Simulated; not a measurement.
**MnSi (P2_13): magnetic orders compared**

Which of a few magnetic orders of MnSi (P2_13) is lowest at one geometry?

The COD entry's cell or inner coordinates are ideal or old and differ from later refinements, so a difference from it is no clean test against experiment.

Method: DFT LDA, scalar-relativistic, plane waves, PAW.

**What is known from experiment.**

The cubic lattice parameter is 4.5598 ± 0.0002 Å at 298 K, from X-ray measurements on a Bridgman-grown single crystal with a resistivity ratio of 230 [5]. Thermal expansion makes this larger than the static, zero-kelvin value by roughly 0.01 Å, and zero-point motion adds a smaller shift of the same sign.

The zone-centre phonons are known from two techniques. Raman scattering on a single crystal at 17 K resolves all nine predicted lines [1]:
- E: 196.9 and 323.4 cm⁻¹ (± 0.2)
- T₂: 200.9 and 318.6 cm⁻¹ (± 0.2); 244, 332 and 452 cm⁻¹ (± 1)
- A₁: 271 and 402 cm⁻¹ (± 1)

The 332 cm⁻¹ line is very weak and shows only as a shoulder on its stronger T₂ neighbour; its identification is supported by comparison with isostructural FeSi [1]. All the phonons harden on cooling, by about 3 to 6 cm⁻¹ between room temperature and 17 K [1].

Inelastic neutron scattering on floating-zone crystals at 40 K gives, at Γ and with an uncertainty of 0.5 meV, E modes at 24.3 and 40.0 meV, A modes at 33.6 and 49.7 meV, and T modes at 24.8, 30.2, 39.4, 41.4 and 55.9 meV [3]. After conversion of units, the two sets agree to about 2 cm⁻¹, within the neutron uncertainty, although the Raman data were taken in the magnetically ordered state and the neutron data above it. At R the lowest and highest modes lie at 21.7 and 53.6 meV [3].

For a floating-zone crystal, magnetometry puts the onset of helical order at 29.5 K; in fields above 6000 Oe the magnetisation saturates at 0.4 μB per Mn [6]. This is the moment of the field-polarised state. Spin fluctuations, which a static mean-field calculation omits, lower it.

Pressure suppresses the order. Weak transverse-field μSR on a single crystal gives these transition temperatures [4]:
- 0.23 GPa: 26.42 ± 0.07 K
- 0.68 GPa: 19.89 ± 0.06 K
- 1.11 GPa: 13.32 ± 0.04 K
- 1.25 GPa: 10.06 ± 0.04 K
- 1.39 GPa: 5.32 ± 0.07 K

At the highest of these pressures the fitted transition width is about 1 K, a sizeable fraction of the transition temperature itself. Thermal expansion measured with strain gauges under pressure places the loss of magnetic order at about 1.58 GPa, with the volume discontinuity of a first-order transition [8].

In the helical state at 5 K, zero-field μSR on a Czochralski-grown crystal gives a local field of 911 ± 2 G at one muon site, and a distribution between 959 ± 3 and 2071 ± 3 G at the other three [2]. These are fitted totals of dipolar and contact fields, so a calculation must include the implanted muon.

The complex refractive index at 532.3 nm and room temperature is 3.28 + 2.36i [1].

The molar heat capacity is 10.99 cal/(mol·°C) at 293 K, a compiled value from a reference work [7].

Sources

[1] "A Raman study of the temperature and magnetic field dependence of electronic and lattice properties in MnSi" (2014, arXiv:1401.2003)
[2] "Understanding the $\mu$SR spectra of MnSi without magnetic polarons" (2014, arXiv:1405.0140)
[3] "Chern numbers of topological phonon band crossing determined with inelastic neutron scattering" (2022, arXiv:2207.12142)
[4] "Origin of the suppression of magnetic order in MnSi under hydrostatic pressure" (2024, arXiv:2411.09569)
[5] "On the nature of the phase transition in the itinerant helimagnet MnSi" (2007, arXiv:cond-mat/0702460)
[6] "Magnetic molecular orbitals in MnSi" (2022, arXiv:2206.13699)
[7] a printed reference work, on specific heat of refractory nitrides, aluminides and silicides
[8] "Pressure Collapse of the Magnetic Ordering in MnSi via Thermal Expansion" (2009, arXiv:0901.4435)

The runs below aren't set against these values.

### Step 1. The structure to begin with

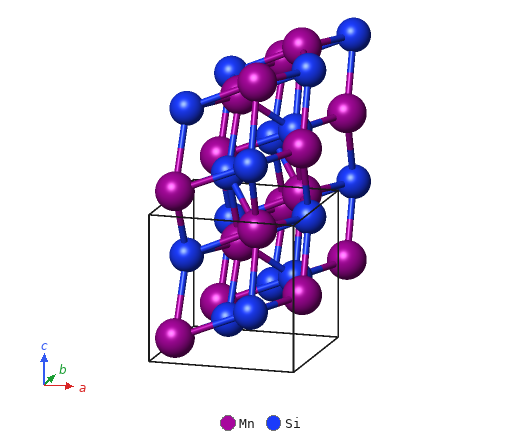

The starting structure, seen slightly off an axis (manganese purple, silicon blue). 1×2×2 cells are drawn.

As a file:

```
CELL_PARAMETERS angstrom
4.43071 0.00000 0.00000
0.00000 4.43071 0.00000
0.00000 0.00000 4.43071
ATOMIC_POSITIONS crystal
Mn 0.13724 0.13724 0.13724
Mn 0.36276 0.86276 0.63724
Mn 0.63724 0.36276 0.86276
Mn 0.86276 0.63724 0.36276
Si 0.84536 0.84536 0.84536
Si 0.65464 0.15464 0.34536
Si 0.34536 0.65464 0.15464
Si 0.15464 0.34536 0.65464
```

An earlier run at LDA left this cell at 10.872 Å³/atom and -0.03 GPa (8×8×8 mesh).

### Step 2. Ferrimagnetic, in the cell as typed

The input, input.yaml:

```yaml
crystal:
  lattice:
    - [4.4307073929, 0.0, 0.0]
    - [0.0, 4.4307073929, 0.0]
    - [0.0, 0.0, 4.4307073929]
  atoms:
    - { symbol: Mn, position: [0.1372428112, 0.1372428112, 0.1372428112], spin: 3.5 }
    - { symbol: Mn, position: [0.3627571888, 0.8627571888, 0.6372428112], spin: 3.5 }
    - { symbol: Mn, position: [0.6372428112, 0.3627571888, 0.8627571888], spin: 3.5 }
    - { symbol: Mn, position: [0.8627571888, 0.6372428112, 0.3627571888], spin: -3.5 }
    - { symbol: Si, position: [0.8453577795, 0.8453577795, 0.8453577795] }
    - { symbol: Si, position: [0.6546422205, 0.1546422205, 0.3453577795] }
    - { symbol: Si, position: [0.3453577795, 0.6546422205, 0.1546422205] }
    - { symbol: Si, position: [0.1546422205, 0.3453577795, 0.6546422205] }
basis:
  ecutwfc: 420
  ecutrho_ratio: 4
kpoints:
  mp_grid: { grid: [8, 8, 8] }
hamiltonian:
  xc: lda
scf:
  occupations: { method: gaussian, width: 0.05 }
  lower_state_search: "off"
output:
  forces: true
  stress: true
  eigenvalues: true
  populations: true
magnetization:
  spin_polarized: true
```

Command:

```
$ dft run input.yaml --threads 4 --pin off --max-ram 10240MiB --backend cpu --events-out ev --progress --plain --runs-dir out
```

Standard output, cut to the lines that bear on the results:

```text
Warning: RAYON_NUM_THREADS=4 ignored (pool sized by the plan → 4); use --threads N
[...]
Pseudopotentials: kind: paw
Pseudopotential: Mn, paw, valence charge 15, recommended cutoff 420 eV (normal), Mn.paw
Pseudopotential: Si, paw, valence charge 4, recommended cutoff 420 eV (normal), Si.paw
Functional definition: SPW92
[...]
Crystal: 8 atoms, lattice volume = 86.980 Å³
Basis set: ecut = 420 eV, 1743 PW (Γ)
Bands: 54, of which v1, the nominal top of the filled ones, is band 38 counted from 1 (37 counted from 0)
Symmetry: 3 space group operations
Space group: R3 (ITA 146), of the structure as read, at distance tolerance 4.4e-5 Å
Magnetic group: BNS 146.10 (UNI 1240), of the structure as read, at distance tolerance 4.4e-5 Å
k-points: 90 of 512 (time reversal used)
[...]
Starting moments: Σ|m| = 14 μB on 4 of 8 sites
[...]
SCF iter   1: F=—  HF=-17802.218501 eV  |F-HF|=—  |Δ(HF+E_count)|=         —  Δρ=1.07e-1 (↑1.07e-1 ↓9.41e-2)  dr2=2.13e0  dr2_m=7.60e0  M=4.039 μB ∫|m|=8.521 μB  β_m=0.30  ethr=2.79e-3  ⟨swp⟩=1.2  Hψ=49412  notcnv=0
[...]
spin=Collinear: Kerker preconditioning applied to the charge; magnetization (m = ρ↑ − ρ↓) channel mixes plain (no charge-response kernel on spin).
spin-set hold released at iteration 1 (the charge has settled, or the pull on large starting moments outlasts its swing): the magnetisation degrees of freedom join the quasi-Newton model from the next iteration; the mixer history was flushed
[...]
SCF converged after 23 iterations
Magnetization: 3.0514 μB (39.5257 up, 36.4743 down)
Absolute magnetization: 3.3754 μB (∫|ρ↑−ρ↓|, with the PAW one-centre terms)
Spin contamination: 0.0292 ħ² per cell (⟨S²⟩ above its minimum at these occupations)
[...]
Free energy (F): -17804.216121 eV
[...]
E sigma→0 (E₀):  -17804.211689 eV
Entropy (-TS):   -0.008864 eV (-1.108 meV/atom)
Fermi energy:    16.828659 eV
[...]
--- Forces (eV/Å), atoms counted from 1 ---
  atom   1  Mn     0.00137213     0.00137262     0.00137465
  atom   2  Mn    -0.00137262    -0.00137465     0.00137213
  atom   3  Mn     0.00137465    -0.00137213    -0.00137262
  atom   4  Mn    -0.00137392     0.00137392    -0.00137392
  atom   5  Si     0.00167830     0.00167746     0.00167922
  atom   6  Si    -0.00167746    -0.00167922     0.00167830
  atom   7  Si     0.00167922    -0.00167830    -0.00167746
  atom   8  Si    -0.00168197     0.00168197    -0.00168197
[...]
--- Stress (GPa, compression-positive) ---
       -0.026326       0.000011      -0.000011
        0.000011      -0.026326       0.000011
       -0.000011       0.000011      -0.026326
  P = ⅓ Tr σ = -0.0263 GPa (-0.263 kbar)
--- Band table (eV; the first three rows and the last of 180) ---
[...]
--- Löwdin populations: 8 sites ---
  site symbol       q [e]    m [muB]
     0     Mn     14.7441     0.8215
     1     Mn     14.7441     0.8215
     2     Mn     14.7441     0.8215
     3     Mn     14.7441     0.8215
     4     Si      4.0248    -0.0594
     5     Si      4.0248    -0.0594
     6     Si      4.0248    -0.0594
     7     Si      4.0248    -0.0594
  spilling = 0.012162 (of n_electrons = 76.000000)
```

Wall time 23 s (4 threads of Intel Xeon 6975P-C (Granite Rapids), shared host); peak memory 0.89 GiB.

Result: volume 10.872 Å³/atom, pressure -0.03 GPa, metallic, moments in the atoms' spheres Mn 0.74 μB.

In this order, neighbours among magnetic atoms: 3 of 6 parallel, 12 of 18 parallel (shell by shell, nearest first).

### Step 3. Antiferromagnetic, in the cell as typed

input.yaml, as its differences from that of step 2:

```diff
@@ -8,3 +8,3 @@
     - { symbol: Mn, position: [0.3627571888, 0.8627571888, 0.6372428112], spin: 3.5 }
-    - { symbol: Mn, position: [0.6372428112, 0.3627571888, 0.8627571888], spin: 3.5 }
+    - { symbol: Mn, position: [0.6372428112, 0.3627571888, 0.8627571888], spin: -3.5 }
     - { symbol: Mn, position: [0.8627571888, 0.6372428112, 0.3627571888], spin: -3.5 }
```

Command:

```
$ dft run input.yaml --threads 4 --pin off --max-ram 10240MiB --backend cpu --events-out ev --progress --plain --runs-dir out
```

Standard output, cut to the lines that bear on the results:

```text
Warning: RAYON_NUM_THREADS=4 ignored (pool sized by the plan → 4); use --threads N
[...]
[... 4 set-up lines as earlier in the session ...]
[...]
Crystal: 8 atoms, lattice volume = 86.980 Å³
Basis set: ecut = 420 eV, 1743 PW (Γ)
Bands: 54, of which v1, the nominal top of the filled ones, is band 38 counted from 1 (37 counted from 0)
Symmetry: 2 space group operations
Space group: P21 (ITA 4), of the structure as read, at distance tolerance 4.4e-5 Å
Magnetic group: BNS 19.27 (UNI 125), of the structure as read, at distance tolerance 4.4e-5 Å
k-points: 170 of 512 (time reversal used)
[...]
Starting moments: Σ|m| = 14 μB on 4 of 8 sites
Starting magnetic order: altermagnet, d-wave, planar spin-momentum locking; spin-degenerate planes through Γ normal to [0 1 0], [1 0 0] of the run's lattice
[...]
WARN: the starting moments were not kept: the SCF closed with an absolute magnetisation of 1.2e-4 μB, where they sum to 14 μB in size (4 sites). That is at most 0.1 of that sum. Measured as dr2_m measures the in/out step, that magnetisation stands 5.0e-9 eV from none, at or under the [...]
Fermi energy:    16.789136 eV
[...]
--- Forces (eV/Å), atoms counted from 1 ---
  atom   1  Mn     0.01235664     0.01235579     0.01235612
  atom   2  Mn    -0.01235664    -0.01235579     0.01235612
  atom   3  Mn     0.01235661    -0.01235563    -0.01235607
  atom   4  Mn    -0.01235661     0.01235563    -0.01235607
  atom   5  Si     0.01102236     0.01102169     0.01102225
  atom   6  Si    -0.01102236    -0.01102169     0.01102225
  atom   7  Si     0.01102258    -0.01102236    -0.01102233
  atom   8  Si    -0.01102258     0.01102236    -0.01102233
[...]
--- Stress (GPa, compression-positive) ---
       -1.769931       0.000000       0.000000
        0.000000      -1.769931       0.000000
        0.000000       0.000000      -1.769932
  P = ⅓ Tr σ = -1.7699 GPa (-17.699 kbar)
--- Band table (eV; the first three rows and the last of 340) ---
[...]
--- Löwdin populations: 8 sites ---
  site symbol       q [e]    m [muB]
     0     Mn     14.7564    -0.0000
     1     Mn     14.7564    -0.0000
     2     Mn     14.7564    -0.0000
     3     Mn     14.7564    -0.0000
     4     Si      4.0144     0.0000
     5     Si      4.0144     0.0000
     6     Si      4.0144     0.0000
     7     Si      4.0144     0.0000
  spilling = 0.012066 (of n_electrons = 76.000000)
```

Caution: the run may have ended on a state that is not the lowest.

Run time: 54 s. Hardware: 4 threads of Intel Xeon 6975P-C (Granite Rapids), shared host; peak memory 1.3 GiB.

Read off: volume 10.872 Å³/atom, pressure -1.77 GPa, metallic, no moment left.

In this order, neighbours among magnetic atoms: 2 of 6 parallel, 10 of 18 parallel (shell by shell, nearest first).

### Step 4. No spin polarisation

The input, input.yaml:

```yaml
crystal:
  lattice:
    - [4.4307073929, 0.0, 0.0]
    - [0.0, 4.4307073929, 0.0]
    - [0.0, 0.0, 4.4307073929]
  atoms:
    - { symbol: Mn, position: [0.1372428112, 0.1372428112, 0.1372428112] }
    - { symbol: Mn, position: [0.3627571888, 0.8627571888, 0.6372428112] }
    - { symbol: Mn, position: [0.6372428112, 0.3627571888, 0.8627571888] }
    - { symbol: Mn, position: [0.8627571888, 0.6372428112, 0.3627571888] }
    - { symbol: Si, position: [0.8453577795, 0.8453577795, 0.8453577795] }
    - { symbol: Si, position: [0.6546422205, 0.1546422205, 0.3453577795] }
    - { symbol: Si, position: [0.3453577795, 0.6546422205, 0.1546422205] }
    - { symbol: Si, position: [0.1546422205, 0.3453577795, 0.6546422205] }
basis:
  ecutwfc: 420
  ecutrho_ratio: 4
kpoints:
  mp_grid: { grid: [8, 8, 8] }
hamiltonian:
  xc: lda
scf:
  occupations: { method: gaussian, width: 0.05 }
output:
  forces: true
  stress: true
  eigenvalues: true
```

Command:

```
$ dft run input.yaml --threads 4 --pin off --max-ram 10240MiB --backend cpu --events-out ev --progress --plain --runs-dir out
```

Standard output, cut to the lines that bear on the results:

```text
Warning: RAYON_NUM_THREADS=4 ignored (pool sized by the plan → 4); use --threads N
[...]
[... 4 set-up lines as earlier in the session ...]
[...]
Crystal: 8 atoms, lattice volume = 86.980 Å³
Basis set: ecut = 420 eV, 1743 PW (Γ)
Bands: 46, of which v1, the nominal top of the filled ones, is band 38 counted from 1 (37 counted from 0)
Symmetry: 12 space group operations
Space group: P213 (ITA 198), of the structure as read, at distance tolerance 4.4e-5 Å
k-points: 45 of 512 (time reversal used)
[...]
SCF iter   1: F=—  HF=-17804.190196 eV  |F-HF|=—  |Δ(HF+E_count)|=         —  Δρ=6.98e-3  dr2=1.60e-2  ethr=1.77e-3  ⟨swp⟩=6.8  Hψ=8193  notcnv=0
[...]
SCF iter   7: F=-17804.184723 eV  HF=-17804.184723 eV  |F-HF|=6.67e-9  |Δ(HF+E_count)|=   8.30e-8  Δρ=3.84e-6  dr2=8.36e-9  ethr=1.32e-10  ⟨swp⟩=8.1  Hψ=9266  notcnv=0
[...]
SCF converged after 7 iterations
Free energy (F): -17804.184723 eV
[...]
E sigma→0 (E₀):  -17804.179175 eV
Entropy (-TS):   -0.011095 eV (-1.387 meV/atom)
Fermi energy:    16.789161 eV
[...]
--- Forces (eV/Å), atoms counted from 1 ---
  atom   1  Mn     0.01234618     0.01234618     0.01234618
  atom   2  Mn    -0.01234618    -0.01234618     0.01234618
  atom   3  Mn     0.01234618    -0.01234618    -0.01234618
  atom   4  Mn    -0.01234618     0.01234618    -0.01234618
  atom   5  Si     0.01102546     0.01102546     0.01102546
  atom   6  Si    -0.01102546    -0.01102546     0.01102546
  atom   7  Si     0.01102546    -0.01102546    -0.01102546
  atom   8  Si    -0.01102546     0.01102546    -0.01102546
[...]
--- Stress (GPa, compression-positive) ---
       -1.770066       0.000000      -0.000000
        0.000000      -1.770066      -0.000000
       -0.000000       0.000000      -1.770066
  P = ⅓ Tr σ = -1.7701 GPa (-17.701 kbar)
--- Band table (eV; the first three rows and the last of 45) ---
[...]
```

Run time: 2 s. Hardware: 4 threads of Intel Xeon 6975P-C (Granite Rapids), shared host; peak memory 0.49 GiB.

Read off: volume 10.872 Å³/atom, pressure -1.77 GPa, no gap.

### Step 5. Comparison

```
                                  order  above the lowest (meV/atom)  largest moment (μB)  pressure (GPa)  gap on the mesh (eV)  order kept
                          ferromagnetic                          0.0                 0.74             0.0                  0.00         yes
    ferrimagnetic, in the cell as typed                          0.0                 0.74             0.0                  0.00          no
antiferromagnetic, in the cell as typed                          4.1                 0.00            -1.8                  0.00          no
                   no spin polarisation                          4.1                 0.00            -1.8                  0.00         yes
```

The first row is the run of the earlier session that started with parallel moments (-2225.5265 eV/atom).

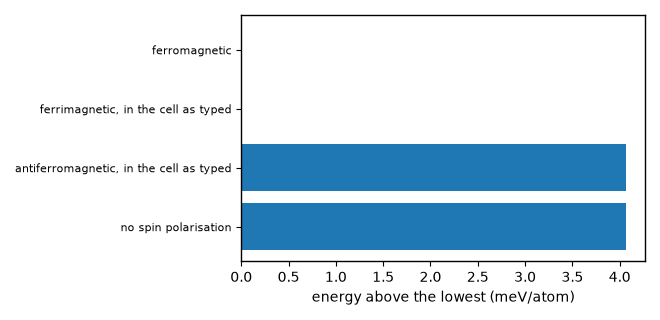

Energy of each order.

### Step 6. What came out

| quantity | value |
| --- | --- |
| orders tried | 4 |
| lowest | ferromagnetic |
| largest moment there | 0.74 μB |
| next above it | no spin polarisation, 4.1 meV/atom |

Of the orders that kept their pattern, the lowest is: ferromagnetic. The next lies 4.1 meV/atom higher. Where the order wasn't kept, moments died or turned during the run, so that row belongs to another state than the one started. Under stress at this geometry, and so lower once relaxed: antiferromagnetic, in the cell as typed (-1.8 GPa); no spin polarisation (-1.8 GPa). Only these orders were tried, at zero temperature; the one found in experiment may not be among them.
